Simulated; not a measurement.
**MnSi: relaxing the atoms, elastic constants and relaxing cell and atoms**

The task, for MnSi: 4 runs in a chain (relaxing the atoms, elastic constants and relaxing cell and atoms).

Computed with an electronic-structure code (DFT LDA, scalar-relativistic, plane waves, PAW, unless a step's input says otherwise).

**Experimental background.**

The cubic lattice parameter is 4.5598 ± 0.0002 Å at 298 K, from X-ray measurements on a Bridgman-grown single crystal with a resistivity ratio of 230 [5]. Thermal expansion makes this larger than the static, zero-kelvin value by roughly 0.01 Å, and zero-point motion adds a smaller shift of the same sign.

The zone-centre phonons are known from two techniques. Raman scattering on a single crystal at 17 K resolves all nine predicted lines [1]:
- E: 196.9 and 323.4 cm⁻¹ (± 0.2)
- T₂: 200.9 and 318.6 cm⁻¹ (± 0.2); 244, 332 and 452 cm⁻¹ (± 1)
- A₁: 271 and 402 cm⁻¹ (± 1)

The 332 cm⁻¹ line is very weak and shows only as a shoulder on its stronger T₂ neighbour; its identification is supported by comparison with isostructural FeSi [1]. All the phonons harden on cooling, by about 3 to 6 cm⁻¹ between room temperature and 17 K [1].

Inelastic neutron scattering on floating-zone crystals at 40 K gives, at Γ and with an uncertainty of 0.5 meV, E modes at 24.3 and 40.0 meV, A modes at 33.6 and 49.7 meV, and T modes at 24.8, 30.2, 39.4, 41.4 and 55.9 meV [3]. After conversion of units, the two sets agree to about 2 cm⁻¹, within the neutron uncertainty, although the Raman data were taken in the magnetically ordered state and the neutron data above it. At R the lowest and highest modes lie at 21.7 and 53.6 meV [3].

For a floating-zone crystal, magnetometry puts the onset of helical order at 29.5 K; in fields above 6000 Oe the magnetisation saturates at 0.4 μB per Mn [6]. This is the moment of the field-polarised state. Spin fluctuations, which a static mean-field calculation omits, lower it.

Pressure suppresses the order. Weak transverse-field μSR on a single crystal gives these transition temperatures [4]:
- 0.23 GPa: 26.42 ± 0.07 K
- 0.68 GPa: 19.89 ± 0.06 K
- 1.11 GPa: 13.32 ± 0.04 K
- 1.25 GPa: 10.06 ± 0.04 K
- 1.39 GPa: 5.32 ± 0.07 K

At the highest of these pressures the fitted transition width is about 1 K, a sizeable fraction of the transition temperature itself. Thermal expansion measured with strain gauges under pressure places the loss of magnetic order at about 1.58 GPa, with the volume discontinuity of a first-order transition [8].

In the helical state at 5 K, zero-field μSR on a Czochralski-grown crystal gives a local field of 911 ± 2 G at one muon site, and a distribution between 959 ± 3 and 2071 ± 3 G at the other three [2]. These are fitted totals of dipolar and contact fields, so a calculation must include the implanted muon.

The complex refractive index at 532.3 nm and room temperature is 3.28 + 2.36i [1].

The molar heat capacity is 10.99 cal/(mol·°C) at 293 K, a compiled value from a reference work [7].

Sources

[1] "A Raman study of the temperature and magnetic field dependence of electronic and lattice properties in MnSi" (2014, arXiv:1401.2003)
[2] "Understanding the $\mu$SR spectra of MnSi without magnetic polarons" (2014, arXiv:1405.0140)
[3] "Chern numbers of topological phonon band crossing determined with inelastic neutron scattering" (2022, arXiv:2207.12142)
[4] "Origin of the suppression of magnetic order in MnSi under hydrostatic pressure" (2024, arXiv:2411.09569)
[5] "On the nature of the phase transition in the itinerant helimagnet MnSi" (2007, arXiv:cond-mat/0702460)
[6] "Magnetic molecular orbitals in MnSi" (2022, arXiv:2206.13699)
[7] a printed reference work, on specific heat of refractory nitrides, aluminides and silicides
[8] "Pressure Collapse of the Magnetic Ordering in MnSi via Thermal Expansion" (2009, arXiv:0901.4435)

The values used for the comparison:

“Strain in epitaxial MnSi films on Si(111) in the thick film limit studied by polarization-dependent extended x-ray absorption fine structure”, 2016, arxiv:1611.07736 quotes, for a bulk crystal of MnSi at 300 K: lattice constant a 4.556 Å.

How close the calculation comes is told below.

**1. The system as given**

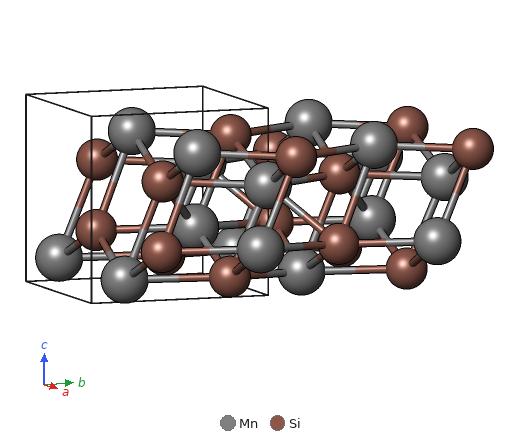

Start, viewed slightly off an axis; manganese grey, silicon brown. 2×2×1 cells are drawn.

Structure file:

```cif
data_structure
_symmetry_space_group_name_H-M 'P2_13'
_symmetry_Int_Tables_number 198
_cell_length_a 4.5580
_cell_length_b 4.5580
_cell_length_c 4.5580
_cell_angle_alpha 90.000
_cell_angle_beta 90.000
_cell_angle_gamma 90.000
_cell_volume 94.69
loop_
_atom_site_label
_atom_site_type_symbol
_atom_site_symmetry_multiplicity
_atom_site_Wyckoff_symbol
_atom_site_fract_x
_atom_site_fract_y
_atom_site_fract_z
_atom_site_occupancy
Mn1 Mn 4 a 0.13700 0.13700 0.13700 1
Si1 Si 4 a 0.84500 0.84500 0.84500 1
```

**2. Relaxing the atoms: MnSi, moments ++++**

input.yaml reads:

```yaml
crystal:
  lattice:
    - [4.558, 0.0, 0.0]
    - [0.0, 4.558, 0.0]
    - [0.0, 0.0, 4.558]
  atoms:
    - { symbol: Mn, position: [0.137, 0.137, 0.137], spin: 1.0 }
    - { symbol: Mn, position: [0.637, 0.363, 0.863], spin: 1.0 }
    - { symbol: Mn, position: [0.863, 0.637, 0.363], spin: 1.0 }
    - { symbol: Mn, position: [0.363, 0.863, 0.637], spin: 1.0 }
    - { symbol: Si, position: [0.845, 0.845, 0.845] }
    - { symbol: Si, position: [1.345, -0.345, 0.155] }
    - { symbol: Si, position: [0.155, 1.345, -0.345] }
    - { symbol: Si, position: [-0.345, 0.155, 1.345] }
magnetization:
  spin_polarized: true
scf:
  occupations: { method: fermi_dirac, width: 0.05 }
output:
  forces: true
  stress: true
  populations: true
  write_density: true
  write_potential: true
  elf: true
  volumetric_format: npy
hamiltonian:
  xc: lda
relax:
  f_tol: 0.002
kpoints:
  mp_grid: { grid: [10, 10, 10] }
```

Run with:

```
> dft run input.yaml --threads 8 --pin off --max-ram 16384MiB --backend cpu --events-out ev --progress --plain --runs-dir out
```

Log:

```text
Warning: output.stress: scf.convergence.dr2_threshold = 4e-9 eV (the default of a walk held to its f_tol) is looser than the 8e-10 eV advised for a printed stress (1e-10 eV for each atom of the cell: 8). What an SCF threshold leaves in a stress goes as its square root, and in the free energy as the threshold itself, and one threshold admits the most on a small cell: of the crystals measured, under no hybrid functional and no lock of the moments, on runs that ended without the residual-converged pass, on stresses that held no estimate of that error, the worst erred by over 100 MPa in a component at 1e-7 eV an atom and by under 5 at 1e-10. Every solve of this run answers to scf.convergence.dr2_threshold, and the tensor of one is reported: a single SCF on the reported geometry and on this run's grids (its basis.xc_grid and basis.ecutrho_ratio typed), with scf.convergence.dr2_threshold at 8e-10 eV or tighter, prints it and tightens no other solve. Else set scf.convergence.dr2_threshold to 8e-10 eV or tighter. The threshold is an SCF's pass mark: one that does not reach it within its budget of iterations ends unconverged, or closes short of it on a stop that the run arms, and scf.convergence.dr2_threshold's page says what that costs each kind of run
Warning: RAYON_NUM_THREADS=8 ignored (pool sized by the plan → 8); use --threads N
Engine: dft, aarch64-unknown-linux-gnu
Pseudopotentials: kind: paw
Pseudopotential: Mn, paw, valence charge 15, recommended cutoff 420 eV (normal), Mn.paw
Pseudopotential: Si, paw, valence charge 4, recommended cutoff 420 eV (normal), Si.paw
Functional definition: SPW92
  exchange = slater_x
  correlation = pw_c
Crystal: 8 atoms, lattice volume = 94.694 Å³
Basis set: ecut = 420 eV, 1863 PW (Γ)
Bands: 48, of which v1, the nominal top of the filled ones, is band 38 counted from 1 (37 counted from 0)
Symmetry: 12 space group operations
Space group: P213 (ITA 198), of the structure as read, at distance tolerance 4.6e-5 Å
Magnetic group: BNS 198.9 (UNI 1511), of the structure as read, at distance tolerance 4.6e-5 Å
k-points: 76 of 1000 (time reversal used)
Non-local potential: Mn, projectors of the file, l = 0: 3, l = 1: 2, l = 2: 3, l = 3: 1
Non-local potential: Si, projectors of the file, l = 0: 2, l = 1: 2, l = 2: 2
PAW form: soft (Blöchl's): semilocal exchange-correlation on the pseudo side does not see the compensation charge
PAW frozen core: Mn, regenerated for the run's functional, and the local potential with it (the file was generated under x = pbe(κ = 0.804, μ = 0.2195149727645171), c = pbe(β = 0.06672455060314922))
PAW frozen core: Si, regenerated for the run's functional, and the local potential with it (the file was generated under x = pbe(κ = 0.804, μ = 0.2195149727645171), c = pbe(β = 0.06672455060314922))
PAW one-centre angular grid: Mn, 590 points (default); XC on 64 Gauss nodes
PAW one-centre angular grid: Si, 110 points (default); XC on 64 Gauss nodes
Initial density: superposition of atomic densities (chi_scale 0.1, normalization cell)
Starting moments: Σ|m| = 4 μB on 4 of 8 sites
Initial wavefunctions: pseudopotential atomic-orbital guess
Functional: x = slater, c = lda
SCF iter   1: F=—  HF=-17801.501309 eV  |F-HF|=—  |Δ(HF+E_count)|=         —  Δρ=5.14e-2 (↑5.14e-2 ↓4.46e-2)  dr2=5.69e0  dr2_m=1.49e-1  M=3.472 μB ∫|m|=3.769 μB  β_m=0.30  ethr=3.10e-3  ⟨swp⟩=6.6  Hψ=27599  notcnv=0  defer=4
Mixer restart at iter 1: flushing history
preconditioner: auto → Kerker (q_TF=auto, 2.630 Å⁻¹)  [metal: Δε(μ)=0.004 eV  Ē_g=6.366 eV  σ=0.050 eV  W_gap=0.02  n_scr=26 (ndim 8)  ℏωp=25.3 eV  f_vac=0.000  D(μ)=6.88/eV (n_scr^D=80)]
spin=Collinear: Kerker preconditioning applied to the charge; magnetization (m = ρ↑ − ρ↓) channel mixes plain (no charge-response kernel on spin).
SCF iter   2: F=—  HF=-17798.499984 eV  |F-HF|=—  |Δ(HF+E_count)|=    3.00e0  Δρ=2.19e-2 (↑2.19e-2 ↓1.83e-2)  dr2=9.57e-1  dr2_m=1.06e-1  M=3.652 μB ∫|m|=3.967 μB  β_m=0.34  ethr=3.10e-3  ⟨swp⟩=2.8  Hψ=12898  notcnv=0  defer=250
SCF iter   3: F=—  HF=-17800.551184 eV  |F-HF|=—  |Δ(HF+E_count)|=    2.05e0  Δρ=1.84e-2 (↑1.84e-2 ↓1.34e-2)  dr2=9.39e-1  dr2_m=5.88e-2  M=3.685 μB ∫|m|=4.030 μB  β_m=0.61  ethr=1.26e-3  ⟨swp⟩=2.0  Hψ=8340  notcnv=0  defer=250
SCF iter   4: F=—  HF=-17803.836688 eV  |F-HF|=—  |Δ(HF+E_count)|=    3.29e0  Δρ=7.06e-3 (↑7.06e-3 ↓6.04e-3)  dr2=3.07e-1  dr2_m=9.43e-4  M=3.636 μB ∫|m|=4.088 μB  β_m=0.79  ethr=1.24e-3  ⟨swp⟩=3.0  Hψ=12893  notcnv=0  defer=250
SCF iter   5: F=—  HF=-17803.741888 eV  |F-HF|=—  |Δ(HF+E_count)|=   9.48e-2  Δρ=7.40e-3 (↑7.40e-3 ↓5.99e-3)  dr2=1.38e-1  dr2_m=5.60e-4  M=3.584 μB ∫|m|=4.062 μB  β_m=0.90  ethr=4.04e-4  ⟨swp⟩=3.0  Hψ=13994  notcnv=0  defer=232
SCF iter   6: F=—  HF=-17803.793656 eV  |F-HF|=—  |Δ(HF+E_count)|=         —  Δρ=4.07e-3 (↑4.07e-3 ↓2.89e-3)  dr2=4.21e-2  dr2_m=3.56e-4  M=3.599 μB ∫|m|=4.071 μB  β_m=0.90  ethr=1.82e-4  ⟨swp⟩=2.0  Hψ=10375  notcnv=0  defer=232
Mixer restart at iter 6: flushing history
SCF iter   7: F=—  HF=-17803.805662 eV  |F-HF|=—  |Δ(HF+E_count)|=   1.20e-2  Δρ=6.33e-3 (↑6.33e-3 ↓2.89e-3)  dr2=5.37e-2  dr2_m=2.88e-3  M=3.680 μB ∫|m|=4.155 μB  β_m=0.62  ethr=5.54e-5  ⟨swp⟩=2.7  Hψ=14061  notcnv=0  defer=232
SCF iter   8: F=—  HF=-17803.794729 eV  |F-HF|=—  |Δ(HF+E_count)|=   1.09e-2  Δρ=1.76e-3 (↑1.76e-3 ↓7.04e-4)  dr2=3.24e-3  dr2_m=2.86e-4  M=3.646 μB ∫|m|=4.121 μB  β_m=0.82  ethr=5.54e-5  ⟨swp⟩=2.1  Hψ=11281  notcnv=0  defer=229
SCF iter   9: F=—  HF=-17803.794149 eV  |F-HF|=—  |Δ(HF+E_count)|=   5.79e-4  Δρ=7.33e-4 (↑7.33e-4 ↓3.14e-4)  dr2=7.05e-4  dr2_m=4.23e-5  M=3.641 μB ∫|m|=4.117 μB  β_m=0.91  ethr=4.26e-6  ⟨swp⟩=2.1  Hψ=11060  notcnv=0  defer=227
SCF iter  10: F=—  HF=-17803.794099 eV  |F-HF|=—  |Δ(HF+E_count)|=   5.08e-5  Δρ=6.48e-5 (↑6.48e-5 ↓1.27e-5)  dr2=2.44e-6  dr2_m=9.99e-7  M=3.637 μB ∫|m|=4.114 μB  β_m=0.96  ethr=9.28e-7  ⟨swp⟩=2.0  Hψ=9742  notcnv=0  defer=227
SCF iter  11: F=—  HF=-17803.794098 eV  |F-HF|=—  |Δ(HF+E_count)|=   4.82e-7  Δρ=1.45e-5 (↑1.45e-5 ↓3.06e-6)  dr2=2.41e-7  dr2_m=3.35e-8  M=3.637 μB ∫|m|=4.114 μB  β_m=0.98  ethr=3.21e-9  ⟨swp⟩=2.6  Hψ=14373  notcnv=0  defer=227
SCF iter  12: F=—  HF=-17803.794098 eV  |F-HF|=—  |Δ(HF+E_count)|=   4.51e-8  Δρ=3.14e-6 (↑3.14e-6 ↓1.20e-6)  dr2=1.57e-8  dr2_m=9.19e-10  M=3.637 μB ∫|m|=4.114 μB  β_m=0.96  ethr=3.17e-10  ⟨swp⟩=2.0  Hψ=9379  notcnv=0  defer=227
SCF iter  13: F=-17803.794098 eV  HF=-17803.794098 eV  |F-HF|=1.46e-11  |Δ(HF+E_count)|=   2.93e-9  Δρ=2.00e-7 (↑2.00e-7 ↓1.40e-7)  dr2=1.76e-11  dr2_m=1.30e-11  M=3.637 μB ∫|m|=4.114 μB  ethr=2.07e-11  ⟨swp⟩=5.1  Hψ=39111  notcnv=0
SCF 1 converged in 13 iterations: F = -17803.794098 eV  dr2 = 1.76e-11
relax step   1: F+E_penalty+E_count = -17803.79409812 eV  Δ(F+E_penalty+E_count) = +0.000e0 eV  max|allowed force component| = 1.653e-1 eV/Å  Δτ_max = 0.0000 Å  (13 SCF iters, accepted)
[... 14 lines left out ...]
relax step   2: F+E_penalty+E_count = -17803.80374794 eV  Δ(F+E_penalty+E_count) = -9.650e-3 eV  max|allowed force component| = 8.403e-2 eV/Å  Δτ_max = 0.0106 Å  (7 SCF iters, dr2 threshold 1.71e-6 eV, accepted)
[... 11 lines left out ...]
relax step   3: F+E_penalty+E_count = -17803.80734935 eV  Δ(F+E_penalty+E_count) = -3.601e-3 eV  max|allowed force component| = 1.233e-3 eV/Å  Δτ_max = 0.0112 Å  (8 SCF iters, dr2 threshold 4.41e-7 eV, accepted)
[... 6 lines left out ...]
relax step   4: F+E_penalty+E_count = -17803.80734936 eV  Δ(F+E_penalty+E_count) = -1.652e-9 eV  max|allowed force component| = 1.234e-3 eV/Å  Δτ_max = 0.0000 Å  (2 SCF iters, accepted)
NSCF: frozen V_eff on 76 k-points
the band table was solved once a step of the walk had ended and its energy, with any forces and stress, was formed, with the checks that follow a solve (30219 applications of the Hamiltonian). They found nothing against the state; the energy, forces and stress were not computed again (output.eigenvalues in the input reference)
an SCF from ferrimagnetic starting moments (2.00, 2.00, -2.00, 2.00, 0.00, 0.00, 0.00, 0.00 Bohr magnetons, atom by atom) was not made, so that it is not known whether that order lies lower: the deck asks for what bars it, or types moments that do (magnetization.spin_polarized, in the input reference, names some of the keys), or the run goes by scf.lower_state_search: light, the default, which as a rule tries one only behind a close that has lost an order of both signs, or on which an open d or half-filled 4f shell of a PAW file has lost a moment that was set nearer to Hund's than to what is left; or, under a Hubbard U, one that names an f shell that the input leaves bare beside given moments, or a larger moment for a shell of low spin that is given one. standard, with a start from the atoms, tries one behind each close (in a relaxation, ahead of its steps or at their end). To set out from that order, type those moments (crystal.atoms[].spin; where shells were raised to Hund's moment, beside crystal.symmetry.detect: false) under scf.lower_state_search: light. The bands of the close that named these starting moments, or of the one ahead of a search that led to it (under cold or Methfessel-Paxton smearing those of the Gaussian ahead of it) read a cost of +163.07 meV for the turn to them, carried on from a small turn (+163.07 by the pairs of d shells alone)
SCF converged after 2 iterations
Magnetization: 3.6351 μB (39.8175 up, 36.1825 down)
Absolute magnetization: 4.1046 μB (∫|ρ↑−ρ↓|, with the PAW one-centre terms)
Spin contamination: 0.0461 ħ² per cell (⟨S²⟩ above its minimum at these occupations)
Per-site moments (μB) at R_I (Å): [(0.9035538606078918, 0.9448260576641212), (0.9035538606078918, 0.9448260576641204), (0.9035538606078918, 0.9448260576641204), (0.9035538606078923, 0.9448260576641204), (-0.030131098560991207, 0.9448260576641212), (-0.03013109856099096, 0.9448260576641204), (-0.03013109856099098, 0.9448260576641204), (-0.030131098560991054, 0.9448260576641204)]
Free energy (F): -17803.807349 eV
Harris-Foulkes:  -17803.807349 eV  (|F-HF|=1.82e-10)
Internal energy: -17803.756574 eV  (E = F + TS)
E sigma→0 (E₀):  -17803.781962 eV
Entropy (-TS):   -0.050775 eV (-6.347 meV/atom)
Fermi energy:    15.237956 eV
--- Per-component energies (eV) ---
  E_band       = -760.758927
  E_kinetic    = 1417.546742
  E_local      = -8670.607987  (includes V_loc(G=0)·N_el)
  E_nonlocal   = 1073.916068
  E_hartree    = 3704.559924
  E_xc         = -686.700383
  E_vxc        = -790.499596  (∫ρ·V_xc dr)
  E_paw        = -6908.989348  (= ΣΔE_a)
  E_vpaw       = -1200.232583  (= ΣTr[D̂ρ^β])
  E_aug_tail   = -0.000017  (compensation charges beyond the density's cutoff)
  E_ewald      = -7735.354710
  E_core_change = 1.873135  (= ΣΔE_core)
  E_smearing   = -0.050775  (= −TS)
  E_closure    = -0.000000  (closes the sum)
  Σ components = -17803.807349   (vs F -17803.807349, Δ=0.00e0)
--- Forces (eV/Å), atoms counted from 1 ---
  atom   1  Mn     0.00123375     0.00123375     0.00123375
  atom   2  Mn     0.00123375    -0.00123375    -0.00123375
  atom   3  Mn    -0.00123375     0.00123375    -0.00123375
  atom   4  Mn    -0.00123375    -0.00123375     0.00123375
  atom   5  Si    -0.00110290    -0.00110290    -0.00110290
  atom   6  Si    -0.00110290     0.00110290     0.00110290
  atom   7  Si     0.00110290    -0.00110290     0.00110290
  atom   8  Si     0.00110290     0.00110290    -0.00110290
  max |Σ_I F_I| component: 7.89e-17 eV/Å
--- Stress (GPa, compression-positive) ---
      -16.449241       0.000000      -0.000000
        0.000000     -16.449241       0.000000
       -0.000000      -0.000000     -16.449241
  P = ⅓ Tr σ = -16.4492 GPa (-164.492 kbar)
--- Band table (eV; the first three rows and the last of 152) ---
  k-point 0 ↑: bands = ["-63.4588", "-63.4339", "-63.4339", "-63.4339", "-32.6629", "-32.6629", "-32.6629", "-32.5980", "-32.5980", "-32.5980", "-32.5927", "-32.5927", "-32.5291", "-32.5291", "-32.5291", "-32.4822", "2.6206", "7.5814", "7.5814", "7.5814", "10.4895", "10.4895", "10.4895", "11.8681", "11.8681", "11.8681", "12.3453", "12.6034", "12.6034", "12.8321", "12.8321", "12.8321", "13.4263", "13.4263", "13.4263", "14.9871", "14.9871", "14.9871", "15.0746", "15.0746", "16.0156", "16.0156", "16.0156", "18.1636", "18.1636", "18.1636", "18.8775", "18.8775"]
[... 3 lines left out ...]
--- Relaxed structure (4 steps of the walk, 4 accepted, 0 SCFs on fresh bases) ---
  F+E_penalty+E_count = -17803.80734936 eV   max|allowed force component| = 1.234e-3 eV/Å
  atoms:
    - { symbol: Mn, position: [0.13423759386565223, 0.13423759386565223, 0.13423759386565223] }
    - { symbol: Mn, position: [0.6342375938656521, 0.36576240613434785, 0.865762406134348] }
    - { symbol: Mn, position: [0.865762406134348, 0.6342375938656521, 0.36576240613434785] }
    - { symbol: Mn, position: [0.36576240613434785, 0.865762406134348, 0.6342375938656521] }
    - { symbol: Si, position: [0.8441073779390745, 0.8441073779390745, 0.8441073779390745] }
    - { symbol: Si, position: [1.3441073779390746, -0.3441073779390746, 0.15589262206092547] }
    - { symbol: Si, position: [0.15589262206092547, 1.3441073779390746, -0.3441073779390746] }
    - { symbol: Si, position: [-0.3441073779390746, 0.15589262206092547, 1.3441073779390746] }
--- Löwdin populations: 8 sites ---
  site symbol       q [e]    m [muB]
     0     Mn     14.6893     0.9899
     1     Mn     14.6893     0.9899
     2     Mn     14.6893     0.9899
     3     Mn     14.6893     0.9899
     4     Si      4.0837    -0.0804
     5     Si      4.0837    -0.0804
     6     Si      4.0837    -0.0804
     7     Si      4.0837    -0.0804
  spilling = 0.011951 (of n_electrons = 76.000000)
```

It took 76 s on 8 threads of Arm Neoverse N1, shared host; peak memory 1 GiB.

The steps of the relaxation:

```
step  E - E(step 1) (eV/cell)  largest force component (eV/Å)
   1                   0.0000                          0.1653
   2                  -0.0096                          0.0840
   3                  -0.0133                          0.0012
   4                  -0.0133                          0.0012
```

Step 1 is the start.

Site by site:

```
atom  moment in the atom's sphere (μB)  Löwdin electrons
 Mn1                              0.90             14.69
 Mn2                              0.90             14.69
 Mn3                              0.90             14.69
 Mn4                              0.90             14.69
 Si5                             -0.03              4.08
 Si6                             -0.03              4.08
 Si7                             -0.03              4.08
 Si8                             -0.03              4.08
```

The Löwdin counts miss 0.91 of the 76 electrons, which the atomic orbitals do not span, so they are no charges.

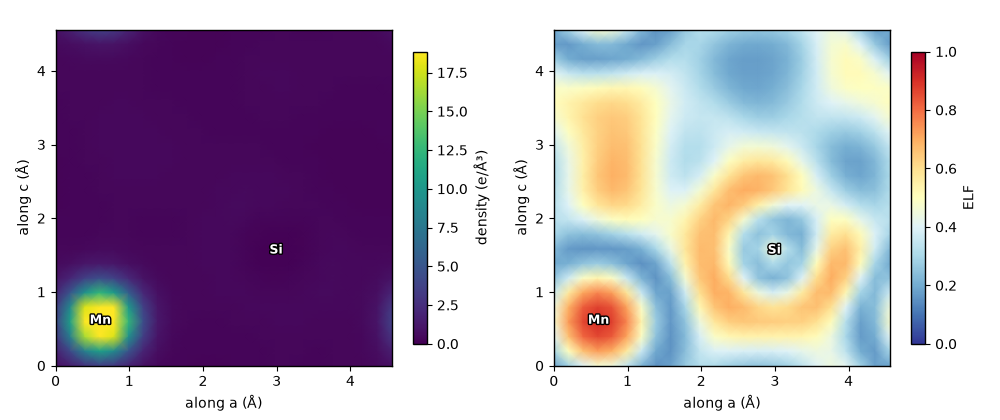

Density (left) and ELF (right) in a lattice plane of the grid's cell (edges 4.56 and 4.56 Å, at 0.134 of the third edge), which holds Mn and Si. Only atoms in the plane are labelled; the density scale stops at 18.86 e/Å³. Both are smooth fields of the valence electrons: close to the nuclei they are not physical.

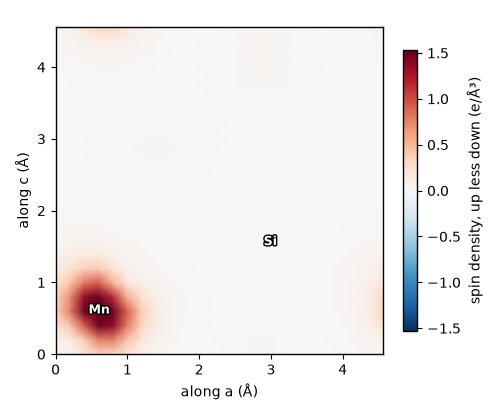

Spin density in a lattice plane of the grid's cell (edges 4.56 and 4.56 Å, at 0.134 of the third edge), which holds Mn and Si.

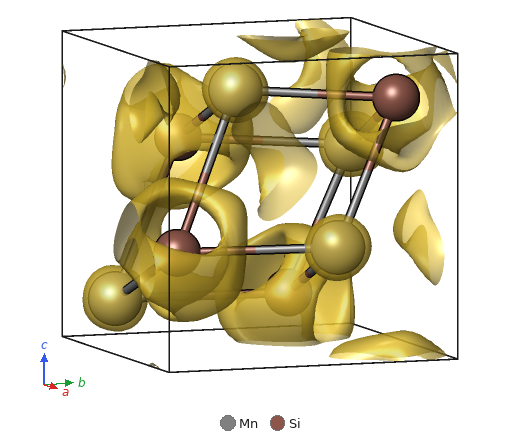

Surface of ELF = 0.64, drawn in one cell.

The highest ELF values outside the cores: 0.74 beside Si, off the lines to its neighbours, 0.9 Å from Si; 0.70 on the Si–Mn line, 0.9 Å from Si.

(Part 1 of 4 ends here.)
